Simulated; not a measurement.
# HI: geometry and frequencies at several levels

Aim: geometry and frequencies at several levels, for HI, with the cost of each level.

Program: an electronic-structure code. Level of theory: the levels named in each step. These are calculated values, not measurements.

**Measured values to compare with.**

Hydrogen iodide is a heteronuclear diatomic molecule, described here as a gas by values taken from reference works.

The equilibrium H–I distance from microwave spectroscopy is $1.6090$ Å [9]. Other compilations give $1.608$ Å for the vapour [8] and $1.61$ Å, the latter resting mainly on molecular spectroscopy [7].

Infrared spectroscopy of the vapour places the H–I stretch at $2230\ \mathrm{cm^{-1}}$ [8]. The harmonic stretching constant, from a compilation of 1950, is $2309.53\ \mathrm{cm^{-1}}$ [15]. These are different quantities: anharmonicity puts the observed transition about $80\ \mathrm{cm^{-1}}$ below the harmonic constant, and it is the latter that corresponds to a frequency obtained from the curvature of the potential at its minimum.

For dissociation into gaseous hydrogen and iodine atoms at $298$ K, compiled thermochemical data give $71.3\ \mathrm{kcal\,mol^{-1}}$ [1]. A bond enthalpy at the same temperature, compiled from spectroscopic or mass-spectrometric work, is $71.4 \pm 0.2\ \mathrm{kcal\,mol^{-1}}$ [2], and a further tabulated bond energy is $70.5\ \mathrm{kcal\,mol^{-1}}$ [3]. Relative to a static well depth computed without spin–orbit coupling, the dissociation enthalpy at $298$ K is lowered by roughly $7\ \mathrm{kcal\,mol^{-1}}$ through the spin–orbit stabilisation of the free iodine atom and by roughly $3\ \mathrm{kcal\,mol^{-1}}$ through zero-point motion, while thermal terms raise it by roughly $1\ \mathrm{kcal\,mol^{-1}}$.

The enthalpy of formation of the gas from the elements, with solid iodine as the reference state, is positive. Values at $298$ K are $25.94\ \mathrm{kJ\,mol^{-1}}$ [4] and $25.9\ \mathrm{kJ\,mol^{-1}}$ [5]; another compilation gives a standard value of $26.50 \pm 0.1\ \mathrm{kJ\,mol^{-1}}$ [6]. The difference of about $0.6\ \mathrm{kJ\,mol^{-1}}$ exceeds the uncertainty quoted with the last figure, which is the one to prefer; the two lower values are outdated.

The electric dipole moment is small, with listed magnitudes of $0.45$ D [10] and $0.44$ D [12]. A value in SI units, $1.47 \times 10^{-30}\ \mathrm{C\,m}$ [11], also corresponds to $0.44$ D.

The mean polarisability, expressed as a volume, is $5.45$ Å$^3$ in one compilation [11] and $5.40$ Å$^3$ in an older one [13]. Molar refraction gives $5.12$ Å$^3$ [14], an older value that is somewhat low.

In the deuterated molecule DI, the nuclear quadrupole coupling of $^{127}\mathrm{I}$ has an absolute value of $1823$ MHz [16].

Sources

[1] a printed reference work, on bond dissociation energies of gaseous molecules
[2] a printed reference work, on ionic radii and diatomic bond strengths tables
[3] a printed reference work, on bond properties of heteronuclear diatomic molecules
[4] a printed reference work, on standard thermodynamic data of elements and compounds
[5] a printed reference work, on standard enthalpies of formation of common compounds
[6] a printed reference work, on standard thermodynamic data of inorganic substances
[7] a printed reference work, on bond energies and bond lengths of simple molecules
[8] a printed reference work, on XH stretching frequencies of simple hydrides
[9] a printed reference work, on bond lengths and angles of gas-phase inorganic molecules
[10] a printed reference work, on molecular shape, bond polarity and dipole moments
[11] a printed reference work, on molecular dipole moments, polarizabilities and electron affinities
[12] a printed reference work, on bond lengths and dipole moments of small molecules
[13] a printed reference work, on heats of formation and intermolecular forces of molecules
[14] a printed reference work, on dipole moments and polarizabilities of small molecules
[15] a printed reference work, on vibrational spectra and constants of diatomic molecules
[16] a printed reference work, on nuclear quadrupole coupling in diatomic halides

The values used for the comparison:

A printed reference work, textbook reports, for the gas of HI: rotational constant 6.512 cm⁻¹.

From Liu, Meijer, Perez-Rios, Phys. Chem. Chem. Phys. 22 (2020) 24191, for the gas of HI: dipole moment 0.448 D.

A printed reference work, monograph reports, for the gas of HI: vibrational band 2230 cm⁻¹.

The runs below are set against these values where they give the same quantity.

**1. The structure to begin with**

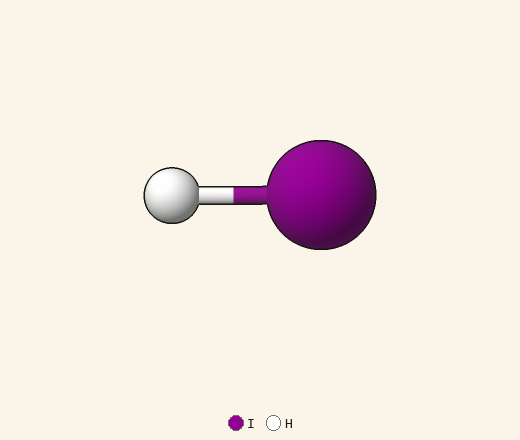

The starting structure, seen from a chosen angle (iodine purple, hydrogen white).

Structure file:

```xyz
2

I     0.0000    0.0000    0.0000
H     0.0000    0.0000    1.5714
```

**2. A rough first relaxation, PBE-D4/def2-SVP**

This run stands in another session on the same molecule. It ended at:

```xyz
2

I     0.0000    0.0000   -0.0303
H     0.0000    0.0000    1.6017
```

**3. Relaxation, PBE0-D4/def2-TZVPP**

This run stands in another session on the same molecule. It ended at:

```xyz
2

I     0.0000    0.0000   -0.0194
H     0.0000    0.0000    1.5908
```

**4. Frequencies, PBE0-D4/def2-TZVPP**

input.yaml

```yaml
crystal:
  periodic: [false, false, false]
  atoms:
    - { symbol: I, position_ang: [0.0, 0.0, -0.01941063] }
    - { symbol: H, position_ang: [0.0, 0.0, 1.59080063] }
basis:
  gaussian: { orbitals: def2-TZVPP }
hamiltonian:
  xc: pbe0
  dispersion: d4
phonons: {}
```

Started as:

```bash
> dft run input.yaml --threads 1 --pin off --max-ram 2560MiB --backend cpu --events-out ev --progress --plain --runs-dir out
```

Output, cut to the lines that bear on the results:

```text
Warning: RAYON_NUM_THREADS=1 ignored (pool sized by the plan → 1); use --threads N
[...]
Functional definition: PBE0
[...]
477 factors; their error is unknown
[...]
mean field -8117.65208715 eV, -298.3182118606 hartree, gradient 2.0e-5 eV, S^2 0.000000; 0 other end points of the search recorded, 0 dependent functions left out
[...]
reference -8117.65210592 eV, -298.3182125502 hartree; 13, 13 occupied and 51, 51 virtual orbitals, 477 factors
[...]
477 factors; their error is unknown
[...]
mean field -8117.65208715 eV, -298.3182118606 hartree, gradient 1.1e-6 eV, S^2 0.000000; 0 other end points of the search recorded, 0 dependent functions left out
[...]
reference -8117.65210592 eV, -298.3182125502 hartree; 13, 13 occupied and 51, 51 virtual orbitals, 477 factors
[...]
477 factors; their error is unknown
mean field -8117.65208715 eV, -298.3182118606 hartree, gradient 1.1e-6 eV, S^2 0.000000; 0 other end points of the search recorded, 0 dependent functions left out
[...]
reference -8117.65210592 eV, -298.3182125502 hartree; 13, 13 occupied and 51, 51 virtual orbitals, 477 factors
[...]
477 factors; their error is unknown
[...]
mean field -8117.65208715 eV, -298.3182118606 hartree, gradient 1.1e-6 eV, S^2 0.000000; 0 other end points of the search recorded, 0 dependent functions left out
[...]
reference -8117.65210592 eV, -298.3182125502 hartree; 13, 13 occupied and 51, 51 virtual orbitals, 477 factors
[...]
477 factors; their error is unknown
[...]
reference -8117.65210592 eV, -298.3182125502 hartree; 13, 13 occupied and 51, 51 virtual orbitals, 477 factors
[...]
477 factors; their error is unknown
mean field -8117.65208715 eV, -298.3182118606 hartree, gradient 1.1e-6 eV, S^2 0.000000; 0 other end points of the search recorded, 0 dependent functions left out
[...]
reference -8117.65210592 eV, -298.3182125502 hartree; 13, 13 occupied and 51, 51 virtual orbitals, 477 factors
[...]
477 factors; their error is unknown
mean field -8117.65208715 eV, -298.3182118606 hartree, gradient 1.1e-6 eV, S^2 0.000000; 0 other end points of the search recorded, 0 dependent functions left out
[...]
reference -8117.65210592 eV, -298.3182125502 hartree; 13, 13 occupied and 51, 51 virtual orbitals, 477 factors
[...]
477 factors; their error is unknown
[...]
mean field -8117.65202409 eV, -298.3182095431 hartree, gradient 1.1e-6 eV, S^2 0.000000; 0 other end points of the search recorded, 0 dependent functions left out
[...]
reference -8117.65204285 eV, -298.3182102327 hartree; 13, 13 occupied and 51, 51 virtual orbitals, 477 factors
[...]
477 factors; their error is unknown
mean field -8117.65202441 eV, -298.3182095548 hartree, gradient 1.1e-6 eV, S^2 0.000000; 0 other end points of the search recorded, 0 dependent functions left out
[...]
reference -8117.65204317 eV, -298.3182102444 hartree; 13, 13 occupied and 51, 51 virtual orbitals, 477 factors
Total energy: -8117.65923523 eV, -298.3184745478 hartree
Atom 0 at     0.000000     0.000000    -0.019411 Å, force    -0.000000    -0.000000    -0.000014 eV/Å
Atom 1 at     0.000000     0.000000     1.590801 Å, force     0.000000     0.000000     0.000014 eV/Å
Dipole moment:     0.000000    -0.000000     0.104229 e Å
Vibrations: 2339.58 cm⁻¹, zero-point energy 0.145035 eV
```

Run time: 13 s. Hardware: 1 thread of Arm Neoverse N1, shared host; peak memory 0.1 GiB.

Harmonic frequencies (cm⁻¹; negative: imaginary): 2340.

**5. Relaxation, PBE-D4/def2-TZVPP**

input.yaml, as its differences from that of step 4:

```diff
@@ -8,4 +8,6 @@
 hamiltonian:
-  xc: pbe0
+  xc: pbe
   dispersion: d4
-phonons: {}
+relax:
+  f_tol: 0.002
+  max_steps: 150
```

Started as:

```bash
> dft run input.yaml --threads 1 --pin off --max-ram 2560MiB --backend cpu --events-out ev --progress --plain --runs-dir out
```

Output, cut to the lines that bear on the results:

```text
Warning: RAYON_NUM_THREADS=1 ignored (pool sized by the plan → 1); use --threads N
[...]
Functional definition: PBE
[...]
426 factors; their error is unknown
[...]
mean field -8116.92379592 eV, -298.2914476516 hartree, gradient 3.7e-5 eV, S^2 0.000000; 0 other end points of the search recorded, 0 dependent functions left out
[...]
reference -8116.92382113 eV, -298.2914485779 hartree; 13, 13 occupied and 51, 51 virtual orbitals, 426 factors
relax step   1: F+E_penalty+E_count = -8116.93251048 eV  Δ(F+E_penalty+E_count) = +0.000e0 eV  max|allowed force component| = 2.701e-1 eV/Å  Δτ_max = 0.0000 Å  (24 SCF iters, accepted)
[...]
relax step   2: F+E_penalty+E_count = -8116.93414965 eV  Δ(F+E_penalty+E_count) = -1.639e-3 eV  max|allowed force component| = 9.261e-2 eV/Å  Δτ_max = 0.0095 Å  (29 SCF iters, accepted)
[...]
relax step   3: F+E_penalty+E_count = -8116.93438299 eV  Δ(F+E_penalty+E_count) = -2.333e-4 eV  max|allowed force component| = 1.075e-3 eV/Å  Δτ_max = 0.0025 Å  (30 SCF iters, accepted)
426 factors; their error is unknown
[...]
mean field -8116.92566608 eV, -298.2915163787 hartree, gradient 1.1e-5 eV, S^2 0.000000; 1 other end points of the search recorded, 0 dependent functions left out
[...]
reference -8116.92569130 eV, -298.2915173056 hartree; 13, 13 occupied and 51, 51 virtual orbitals, 426 factors
Total energy: -8116.93440822 eV, -298.2918376462 hartree
Atom 0 at     0.000000    -0.000000    -0.026390 Å, force    -0.000000    -0.000000    -0.001075 eV/Å
Atom 1 at    -0.000000     0.000000     1.597780 Å, force     0.000000     0.000000     0.001075 eV/Å
Dipole moment:     0.000000    -0.000000     0.094760 e Å
```

Wall time 4.9 s (1 thread of Arm Neoverse N1, shared host); peak memory 0.093 GiB.

Step by step:

| step | E - E(step 1) (eV) | largest force component (eV/Å) |
| --- | --- | --- |
| 1 | 0.0000 | 0.2701 |
| 2 | -0.0016 | 0.0926 |
| 3 | -0.0019 | 0.0011 |

Step 1 is the start.

Before: Bond lengths: I1–H2 1.610 Å.

After: Bond lengths: I1–H2 1.624 Å.

**6. Frequencies, PBE-D4/def2-TZVPP**

input.yaml

```yaml
crystal:
  periodic: [false, false, false]
  atoms:
    - { symbol: I, position_ang: [0.0, 0.0, -0.02639017] }
    - { symbol: H, position_ang: [0.0, 0.0, 1.59778017] }
basis:
  gaussian: { orbitals: def2-TZVPP }
hamiltonian:
  xc: pbe
  dispersion: d4
phonons: {}
```

Started as:

```bash
> dft run input.yaml --threads 1 --pin off --max-ram 2560MiB --backend cpu --events-out ev --progress --plain --runs-dir out
```

Output, cut to the lines that bear on the results:

```text
Warning: RAYON_NUM_THREADS=1 ignored (pool sized by the plan → 1); use --threads N
[...]
[... 1 set-up line as earlier in the session ...]
[...]
426 factors; their error is unknown
[...]
mean field -8116.92566608 eV, -298.2915163787 hartree, gradient 3.5e-5 eV, S^2 0.000000; 0 other end points of the search recorded, 0 dependent functions left out
[...]
reference -8116.92569130 eV, -298.2915173056 hartree; 13, 13 occupied and 51, 51 virtual orbitals, 426 factors
[...]
426 factors; their error is unknown
[...]
mean field -8116.92566608 eV, -298.2915163788 hartree, gradient 1.2e-6 eV, S^2 0.000000; 0 other end points of the search recorded, 0 dependent functions left out
[...]
reference -8116.92569131 eV, -298.2915173056 hartree; 13, 13 occupied and 51, 51 virtual orbitals, 426 factors
[...]
426 factors; their error is unknown
[...]
reference -8116.92569131 eV, -298.2915173056 hartree; 13, 13 occupied and 51, 51 virtual orbitals, 426 factors
[...]
426 factors; their error is unknown
[...]
mean field -8116.92561026 eV, -298.2915143274 hartree, gradient 1.2e-6 eV, S^2 0.000000; 0 other end points of the search recorded, 0 dependent functions left out
[...]
reference -8116.92563549 eV, -298.2915152544 hartree; 13, 13 occupied and 51, 51 virtual orbitals, 426 factors
[...]
426 factors; their error is unknown
mean field -8116.92560527 eV, -298.2915141437 hartree, gradient 1.2e-6 eV, S^2 0.000000; 0 other end points of the search recorded, 0 dependent functions left out
[...]
reference -8116.92563048 eV, -298.2915150705 hartree; 13, 13 occupied and 51, 51 virtual orbitals, 426 factors
Total energy: -8116.93440822 eV, -298.2918376462 hartree
Atom 0 at     0.000000     0.000000    -0.026390 Å, force    -0.000000    -0.000000    -0.001075 eV/Å
Atom 1 at     0.000000     0.000000     1.597780 Å, force     0.000000     0.000000     0.001075 eV/Å
Dipole moment:     0.000000    -0.000000     0.094759 e Å
Vibrations: 2252.71 cm⁻¹, zero-point energy 0.139650 eV
```

Run time: 12 s. Hardware: 1 thread of Arm Neoverse N1, shared host; peak memory 0.092 GiB.

Harmonic frequencies (cm⁻¹; negative: imaginary): 2253.

**7. Relaxation, r2SCAN-D4/def2-TZVPP**

input.yaml

```yaml
crystal:
  periodic: [false, false, false]
  atoms:
    - { symbol: I, position_ang: [0.0, 0.0, -0.01941063] }
    - { symbol: H, position_ang: [0.0, 0.0, 1.59080063] }
basis:
  gaussian: { orbitals: def2-TZVPP }
hamiltonian:
  xc: r2scan
  dispersion: d4
relax:
  f_tol: 0.002
  max_steps: 150
```

Started as:

```bash
> dft run input.yaml --threads 1 --pin off --max-ram 2560MiB --backend cpu --events-out ev --progress --plain --runs-dir out
```

Output, cut to the lines that bear on the results:

```text
Warning: RAYON_NUM_THREADS=1 ignored (pool sized by the plan → 1); use --threads N
[...]
Functional definition: r2SCAN
[...]
426 factors; their error is unknown
[...]
mean field -8120.44454203 eV, -298.4208326845 hartree, gradient 3.3e-6 eV, S^2 0.000000; 0 other end points of the search recorded, 0 dependent functions left out
[...]
reference -8120.44454923 eV, -298.4208329492 hartree; 13, 13 occupied and 51, 51 virtual orbitals, 426 factors
relax step   1: F+E_penalty+E_count = -8120.44635013 eV  Δ(F+E_penalty+E_count) = +0.000e0 eV  max|allowed force component| = 2.014e-2 eV/Å  Δτ_max = 0.0000 Å  (26 SCF iters, accepted)
[...]
relax step   2: F+E_penalty+E_count = -8120.44635873 eV  Δ(F+E_penalty+E_count) = -8.600e-6 eV  max|allowed force component| = 7.995e-3 eV/Å  Δτ_max = 0.0007 Å  (29 SCF iters, accepted)
[...]
relax step   3: F+E_penalty+E_count = -8120.44636034 eV  Δ(F+E_penalty+E_count) = -1.617e-6 eV  max|allowed force component| = 6.804e-6 eV/Å  Δτ_max = 0.0002 Å  (30 SCF iters, accepted)
426 factors; their error is unknown
[...]
mean field -8120.44455219 eV, -298.4208330579 hartree, gradient 1.4e-5 eV, S^2 0.000000; 1 other end points of the search recorded, 0 dependent functions left out
[...]
reference -8120.44455939 eV, -298.4208333226 hartree; 13, 13 occupied and 51, 51 virtual orbitals, 426 factors
Total energy: -8120.44636755 eV, -298.4208997711 hartree
Atom 0 at     0.000000    -0.000000    -0.019918 Å, force    -0.000000     0.000000    -0.000007 eV/Å
Atom 1 at    -0.000000     0.000000     1.591308 Å, force     0.000000    -0.000000     0.000007 eV/Å
Dipole moment:     0.000000     0.000000     0.105493 e Å
```

Run time: 9.4 s. Hardware: 1 thread of Arm Neoverse N1, shared host; peak memory 0.1 GiB.

Step by step:

```
step  energy from step 1 (eV)  largest force component (eV/Å)
   1                   0.0000                          0.0201
   2                   0.0000                          0.0080
   3                   0.0000                          0.0000
```

Step 1 is the start.

Before: Bond lengths: I1–H2 1.610 Å.

After: Bond lengths: I1–H2 1.611 Å.

**8. Frequencies, r2SCAN-D4/def2-TZVPP**

input.yaml

```yaml
crystal:
  periodic: [false, false, false]
  atoms:
    - { symbol: I, position_ang: [0.0, 0.0, -0.0199181] }
    - { symbol: H, position_ang: [0.0, 0.0, 1.5913081] }
basis:
  gaussian: { orbitals: def2-TZVPP }
hamiltonian:
  xc: r2scan
  dispersion: d4
phonons: {}
```

Started as:

```bash
> dft run input.yaml --threads 1 --pin off --max-ram 2560MiB --backend cpu --events-out ev --progress --plain --runs-dir out
```

Output, cut to the lines that bear on the results:

```text
Warning: RAYON_NUM_THREADS=1 ignored (pool sized by the plan → 1); use --threads N
[...]
[... 1 set-up line as earlier in the session ...]
[...]
426 factors; their error is unknown
[...]
mean field -8120.44455219 eV, -298.4208330579 hartree, gradient 3.3e-6 eV, S^2 0.000000; 0 other end points of the search recorded, 0 dependent functions left out
[...]
reference -8120.44455939 eV, -298.4208333226 hartree; 13, 13 occupied and 51, 51 virtual orbitals, 426 factors
[...]
426 factors; their error is unknown
[...]
mean field -8120.44455219 eV, -298.4208330579 hartree, gradient 2.1e-6 eV, S^2 0.000000; 0 other end points of the search recorded, 0 dependent functions left out
[...]
reference -8120.44455939 eV, -298.4208333226 hartree; 13, 13 occupied and 51, 51 virtual orbitals, 426 factors
[...]
426 factors; their error is unknown
[...]
reference -8120.44455939 eV, -298.4208333226 hartree; 13, 13 occupied and 51, 51 virtual orbitals, 426 factors
[...]
426 factors; their error is unknown
[...]
mean field -8120.44449046 eV, -298.4208307893 hartree, gradient 2.1e-6 eV, S^2 0.000000; 0 other end points of the search recorded, 0 dependent functions left out
[...]
reference -8120.44449766 eV, -298.4208310540 hartree; 13, 13 occupied and 51, 51 virtual orbitals, 426 factors
[...]
426 factors; their error is unknown
mean field -8120.44449023 eV, -298.4208307810 hartree, gradient 2.1e-6 eV, S^2 0.000000; 0 other end points of the search recorded, 0 dependent functions left out
[...]
reference -8120.44449743 eV, -298.4208310457 hartree; 13, 13 occupied and 51, 51 virtual orbitals, 426 factors
Total energy: -8120.44636755 eV, -298.4208997711 hartree
Atom 0 at     0.000000     0.000000    -0.019918 Å, force    -0.000000     0.000000    -0.000007 eV/Å
Atom 1 at     0.000000     0.000000     1.591308 Å, force     0.000000    -0.000000     0.000007 eV/Å
Dipole moment:    -0.000000     0.000000     0.105493 e Å
Vibrations: 2319.77 cm⁻¹, zero-point energy 0.143807 eV
```

Wall time 20 s (1 thread of Arm Neoverse N1, shared host); peak memory 0.1 GiB.

Harmonic frequencies (cm⁻¹; negative: imaginary): 2320.

**9. Relaxation, B3LYP-D4/def2-TZVPP**

input.yaml

```yaml
crystal:
  periodic: [false, false, false]
  atoms:
    - { symbol: I, position_ang: [0.0, 0.0, -0.01941063] }
    - { symbol: H, position_ang: [0.0, 0.0, 1.59080063] }
basis:
  gaussian: { orbitals: def2-TZVPP }
hamiltonian:
  xc: { name: B3LYP }
  dispersion: d4
relax:
  f_tol: 0.002
  max_steps: 150
```

Started as:

```bash
> dft run input.yaml --threads 1 --pin off --max-ram 2560MiB --backend cpu --events-out ev --progress --plain --runs-dir out
```

Output, cut to the lines that bear on the results:

```text
Warning: RAYON_NUM_THREADS=1 ignored (pool sized by the plan → 1); use --threads N
[...]
Functional definition: B3LYP
[...]
470 factors; their error is unknown
[...]
mean field -8120.03446203 eV, -298.4057625224 hartree, gradient 3.0e-5 eV, S^2 0.000000; 0 other end points of the search recorded, 0 dependent functions left out
[...]
reference -8120.03462961 eV, -298.4057686810 hartree; 13, 13 occupied and 51, 51 virtual orbitals, 470 factors
relax step   1: F+E_penalty+E_count = -8120.04888712 eV  Δ(F+E_penalty+E_count) = +0.000e0 eV  max|allowed force component| = 1.029e-1 eV/Å  Δτ_max = 0.0000 Å  (24 SCF iters, accepted)
[...]
relax step   2: F+E_penalty+E_count = -8120.04911690 eV  Δ(F+E_penalty+E_count) = -2.298e-4 eV  max|allowed force component| = 3.877e-2 eV/Å  Δτ_max = 0.0036 Å  (29 SCF iters, accepted)
[...]
relax step   3: F+E_penalty+E_count = -8120.04915590 eV  Δ(F+E_penalty+E_count) = -3.900e-5 eV  max|allowed force component| = 1.695e-4 eV/Å  Δτ_max = 0.0010 Å  (29 SCF iters, accepted)
470 factors; their error is unknown
[...]
mean field -8120.03472919 eV, -298.4057723405 hartree, gradient 2.6e-5 eV, S^2 0.000000; 1 other end points of the search recorded, 0 dependent functions left out
[...]
reference -8120.03489688 eV, -298.4057785030 hartree; 13, 13 occupied and 51, 51 virtual orbitals, 470 factors
Total energy: -8120.04932359 eV, -298.4063086748 hartree
Atom 0 at    -0.000000    -0.000000    -0.022029 Å, force     0.000000    -0.000000    -0.000170 eV/Å
Atom 1 at     0.000000     0.000000     1.593419 Å, force    -0.000000     0.000000     0.000170 eV/Å
Dipole moment:    -0.000000     0.000000     0.094362 e Å
```

Run time: 5.5 s. Hardware: 1 thread of Arm Neoverse N1, shared host; peak memory 0.1 GiB.

Relaxation path:

```
step  energy from step 1 (eV)  largest force component (eV/Å)
   1                   0.0000                          0.1029
   2                  -0.0002                          0.0388
   3                  -0.0003                          0.0002
```

Step 1 is the start.

Before: Bond lengths: I1–H2 1.610 Å.

After: Bond lengths: I1–H2 1.615 Å.

[end of part 1 of 2]
